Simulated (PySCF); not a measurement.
# One shape, several levels: CH3F (fluoromethane)

Aim: a comparison of 6 runs (B3LYP/STO-6G, M06-2X/STO-6G, MP2/STO-6G, CCSDT(Q)/STO-6G, NEVPT2(2,2)/STO-6G, QCISD(T)/STO-6G) of CH3F (fluoromethane). Input form: a Python script.

The calculation is run with PySCF 2.14.0.

4 further runs of the same task are left out: 4 set aside as unsound or not needed.

**Experimental background.**

The species is fluoromethane, a symmetric top of C₃ᵥ symmetry, and most of the values are compiled ones from reference works. The compiled geometry has a C–F bond of 1.383 Å, a C–H bond of 1.100 Å and an H–C–H angle of 110.6° [6]; a rounded C–F length of 139 pm is also tabulated [10]. Hard X-ray diffraction on the fluid near and above its critical point gave a C–F distance of 1.416 ± 0.008 Å, independent of density [9]. This distance, called an equilibrium one in the source, comes from a Debye-equation fit with a separate displacement parameter [9]. It exceeds the compiled 1.383 Å by 0.033 Å, about four times its stated uncertainty, and is unusually long for this molecule, so it is a poor reference for the free-molecule geometry. The rotational constant B, perpendicular to the symmetry axis, is 25536.12 MHz [8]. An older microwave value of 0.851204 cm⁻¹ [7] is about 0.07% lower on conversion; the former is preferred because it matches the well-established ground-state constant.

The C–F stretch ν₃ of the isolated monomer lies at 1048.6 cm⁻¹ in the infrared [13]. An older compiled value puts the CH₃ deformation ν₂ at 1468 cm⁻¹ [14], but this figure is closer to the degenerate deformation ν₅, which lies slightly above ν₂, so the assignment is doubtful. The electric dipole moment is given as 6.19 × 10⁻³⁰ C m [1], 1.85 D [2] and 1.858 D [3], which agree to within 0.01 D. The mean static polarisability, from the dielectric constant, is 3.30 × 10⁻⁴⁰ C² m² J⁻¹ [1].

Photoelectron spectroscopy gives an adiabatic ionisation energy of 12.54 eV and a vertical one of 13.05 eV for the 2e orbital [4]; another compilation has 12.47 eV for the first ionisation energy [5]. The vertical value is the one to set beside a calculation at the fixed geometry of the neutral molecule. Core-level binding energies from X-ray photoelectron spectroscopy are 293.6 ± 0.2 eV for C 1s and 692.4 ± 0.2 eV for F 1s [11]. The proton affinity is 598.9 kJ/mol [12], and the C–F bond strength, for dissociation into CH₃ and F, is 460 kJ/mol [10]. Relative to a static calculation, anharmonicity lowers the C–F stretch by roughly 20–30 cm⁻¹, zero-point energy lowers the bond strength by roughly 25 kJ/mol, and the dielectric polarisability includes a positive vibrational part beyond the electronic one.

The compiled ¹H NMR shifts of the methyl protons are 4.26 ppm [18], 4.3 ppm [17] and 4.5 ppm [16], and the geminal ²J(H–H) coupling is −9.6 Hz [15]; these are suited only to coarse comparison.

Sources

[1] a printed reference work, on molecular polarisabilities and hyperpolarisabilities of small molecules
[2] a printed reference work, on gas-phase electric dipole moments of small molecules
[3] a printed reference work, on permittivity and dipole moments of gases
[4] a printed reference work, on ionization energies of small gas-phase molecules
[5] a printed reference work, on gas-phase proton affinities and ionisation energies
[6] a printed reference work, on calculated and experimental geometries of small molecules
[7] a printed reference work, on microwave rotational spectroscopy of symmetric top molecules
[8] a printed reference work, on rotational energy levels of symmetric rotor molecules
[9] "The structure of fluid trifluoromethane and methylfluoride" (2000, arXiv:cond-mat/0006157)
[10] a printed reference work, on naming, properties and preparation of alkyl halides
[11] a printed reference work, on core-level binding energies of small gas molecules
[12] a printed reference work, on gas-phase proton affinities of small molecules
[13] a printed reference work, on infrared predissociation spectroscopy of size-selected molecular clusters
[14] a printed reference work, on photoelectron spectra of fluoromethanes and halogenated ethane
[15] a printed reference work, on geminal proton coupling constants in NMR spectroscopy
[16] a printed reference work, on proton NMR chemical shifts of organic groups
[17] a printed reference work, on proton NMR shifts, units and azeotrope tables
[18] a printed reference work, on proton NMR chemical shifts and substituent effects

The runs below aren't set against these values.

### 1 Starting point

CH3F: 5 atoms, total charge 0, spin state singlet. As SMILES, `CF`. The C1–F2 distance was set to 2.477 Å, away from the relaxed value. At this shape a bond of the SMILES string is far longer than usual.

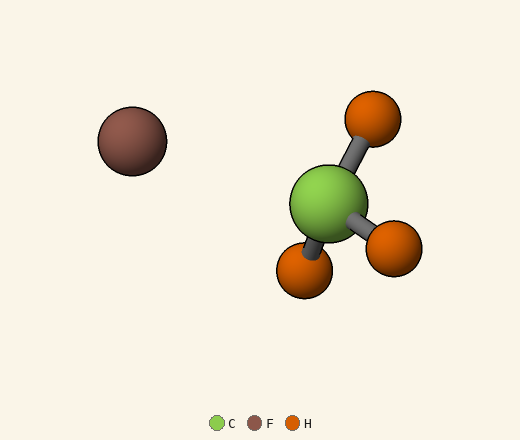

Viewed from a chosen angle; carbon green, fluorine brown, hydrogen orange.

### 2 The energy at B3LYP/STO-6G (run 1)

Contents of run.py:

```python
from pyscf import gto, dft

system = gto.M(
    atom='''
C     -0.966521     0.627608     0.148917
F      1.094100    -0.710500    -0.168600
H     -1.834521    -0.032192     0.083117
H     -1.020621     1.390708    -0.630883
H     -0.935621     1.103208     1.131817
''',
    charge=0,
    verbose=4,
    basis='sto-6g',
    max_memory=1860,
    spin=0,
)

calc0 = dft.RKS(system, xc='b3lyp')
calc0.grids.level = 5
calc0.conv_tol = 1e-10
calc0.kernel()
if not calc0.converged:
    calc0 = calc0.newton().run(calc0.mo_coeff, calc0.mo_occ)

e_tot = calc0.e_tot
print(f'total energy: {e_tot:.8f} hartree')
```

Run with:

```console
OMP_NUM_THREADS=1 python run.py
```

Output:

```text
PySCF version 2.14.0

[... 87 lines left out ...]
converged SCF energy = -138.896004428348
total energy: -138.89600443 hartree
```

Run time: 4.2 s. Hardware: 1 thread of Arm Neoverse V1, shared host; peak memory 0.17 GiB.

### 3 The energy at M06-2X/STO-6G (run 2)

Contents of job.py:

```python
from pyscf import gto, dft

mol = gto.M(
    atom='''
C   -0.966521   0.627608   0.148917
F    1.094100  -0.710500  -0.168600
H   -1.834521  -0.032192   0.083117
H   -1.020621   1.390708  -0.630883
H   -0.935621   1.103208   1.131817
''',
    max_memory=1860,
    charge=0,
    verbose=3,
    basis='sto-6g',
)

myscf = dft.RKS(mol, xc='m06-2x')
myscf.grids.level = 5
myscf.conv_tol = 1e-10
myscf.kernel()
if not myscf.converged:
    myscf = myscf.newton().run(myscf.mo_coeff, myscf.mo_occ)

etot = myscf.e_tot
print('E(%s) = %.9f' % ('M06-2X', etot))
```

Run with:

```console
OMP_NUM_THREADS=1 python job.py
```

Output:

```text
converged SCF energy = -138.819656716044
E(M06-2X) = -138.819656716
```

It took 5.1 s on 1 thread of Arm Neoverse V1, shared host; peak memory 0.17 GiB.

### 4 A single-point energy at MP2/STO-6G (run 3)

Contents of input.py:

```python
from pyscf import gto, mp

molecule = gto.Mole()
molecule.atom = '''
C       -0.966521       0.627608       0.148917
F        1.094100      -0.710500      -0.168600
H       -1.834521      -0.032192       0.083117
H       -1.020621       1.390708      -0.630883
H       -0.935621       1.103208       1.131817
'''
molecule.max_memory = 1860
molecule.verbose = 4
molecule.charge = 0
molecule.basis = 'sto-6g'
molecule.build()

calc0 = molecule.RHF()
calc0.conv_tol = 1e-10
calc0.kernel()
if not calc0.converged:
    calc0 = calc0.newton().run(calc0.mo_coeff, calc0.mo_occ)

pt = mp.MP2(calc0, frozen=2).run()
energy = pt.e_tot
print(f'total energy: {energy:.8f} hartree')
```

Run with:

```console
OMP_NUM_THREADS=1 python input.py
```

Output:

```text
PySCF version 2.14.0

[... 61 lines left out ...]
converged SCF energy = -138.157407900994
[... 1 line left out ...]
******** <class 'pyscf.mp.mp2.RMP2'> ********
nocc = 7, nmo = 11
frozen orbitals 2
E(RMP2) = -138.343249161209  E_corr = -0.18584126021478
E(SCS-RMP2) = -138.374013677227  E_corr = -0.216605776232351
E_corr(same-spin) = -0.00738892618313653
E_corr(oppo-spin) = -0.178452334031644
total energy: -138.34324916 hartree
```

Run time: 0.95 s. Hardware: 1 thread of Arm Neoverse V1, shared host; peak memory 0.12 GiB.

Runs 4 to 5 aren't shown in full; the table further down has their settings and results.

### 5 The energy at QCISD(T)/STO-6G (run 6)

Contents of job.py:

```python
from pyscf import gto, cc

mol = gto.M(
    atom='''
C     -1.826460     1.186007     0.281412
F      2.067549    -1.342650    -0.318608
H     -3.466742    -0.060834     0.157068
H     -1.928694     2.628057    -1.192196
H     -1.768067     2.084761     2.138824
''',
    max_memory=1860,
    verbose=3,
    basis='sto-6g',
    unit='bohr',
)

calc0 = mol.RHF()
calc0.conv_tol = 1e-10
calc0.kernel()
if not calc0.converged:
    calc0 = calc0.newton().run(calc0.mo_coeff, calc0.mo_occ)

mycc = cc.QCISD(calc0, frozen=2)
mycc.kernel()
e_t = mycc.qcisd_t()
etot = mycc.e_tot + e_t
print(f'total energy: {etot:.8f} hartree')
```

Run with:

```console
OMP_NUM_THREADS=1 python job.py
```

Output:

```text
converged SCF energy = -138.157407986019
E(QCISD) = -138.4323179518196  E_corr = -0.2749099658002934
QCISD(T) correction = -0.00269648336066468
total energy: -138.43501444 hartree
```

Wall time 1.2 s (1 thread of Arm Neoverse V1, shared host); peak memory 0.12 GiB.

### 6 Overview of the runs

```csv
run,level,integration grid,frozen core orbitals,energy (Eh),dipole moment (D) of the reference,HOMO energy (eV),LUMO energy (eV),wall time
1,B3LYP/STO-6G,5,–,-138.896004,1.49,-4.41,-1.60,4.2 s
2,M06-2X/STO-6G,5,–,-138.819657,1.57,-6.22,-0.31,5.1 s
3,MP2/STO-6G,–,2,-138.343249,1.96,-6.85,2.46,0.95 s
4,CCSDT(Q)/STO-6G,–,2,-138.434775,1.96,-6.85,2.46,1.9 s
5,"NEVPT2(2,2)/STO-6G",–,–,-138.414590,1.96,-6.85,2.46,1 s
6,QCISD(T)/STO-6G,–,2,-138.435014,1.96,-6.85,2.46,1.2 s
```

### 7 Results

| quantity | value |
| --- | --- |
| run 6: total energy | -138.43501 Eh |
| run 6: dipole moment (Hartree–Fock density) | 1.96 D |
| run 6: HOMO energy (Hartree–Fock orbitals) | -6.85 eV |
| run 6: LUMO energy (Hartree–Fock orbitals) | 2.46 eV |
| run 6: HOMO–LUMO gap (Hartree–Fock orbitals) | 9.31 eV |
| run 6: correlation energy (2 core orbitals frozen) | -277.6 mEh |
| run 6: (T) correction | -2.70 mEh |
| run 6: T1 diagnostic | 0.025 |

What this shows: Totals of different functionals can't be ranked against each other. In runs 1, 2, 3, 4, 5, 6 the basis is minimal, so the values are rough. In runs 1, 2, 3, 6 a closed-shell determinant meets a far-stretched bond, which it describes badly. All runs together took 14 s, the longest 5.1 s.
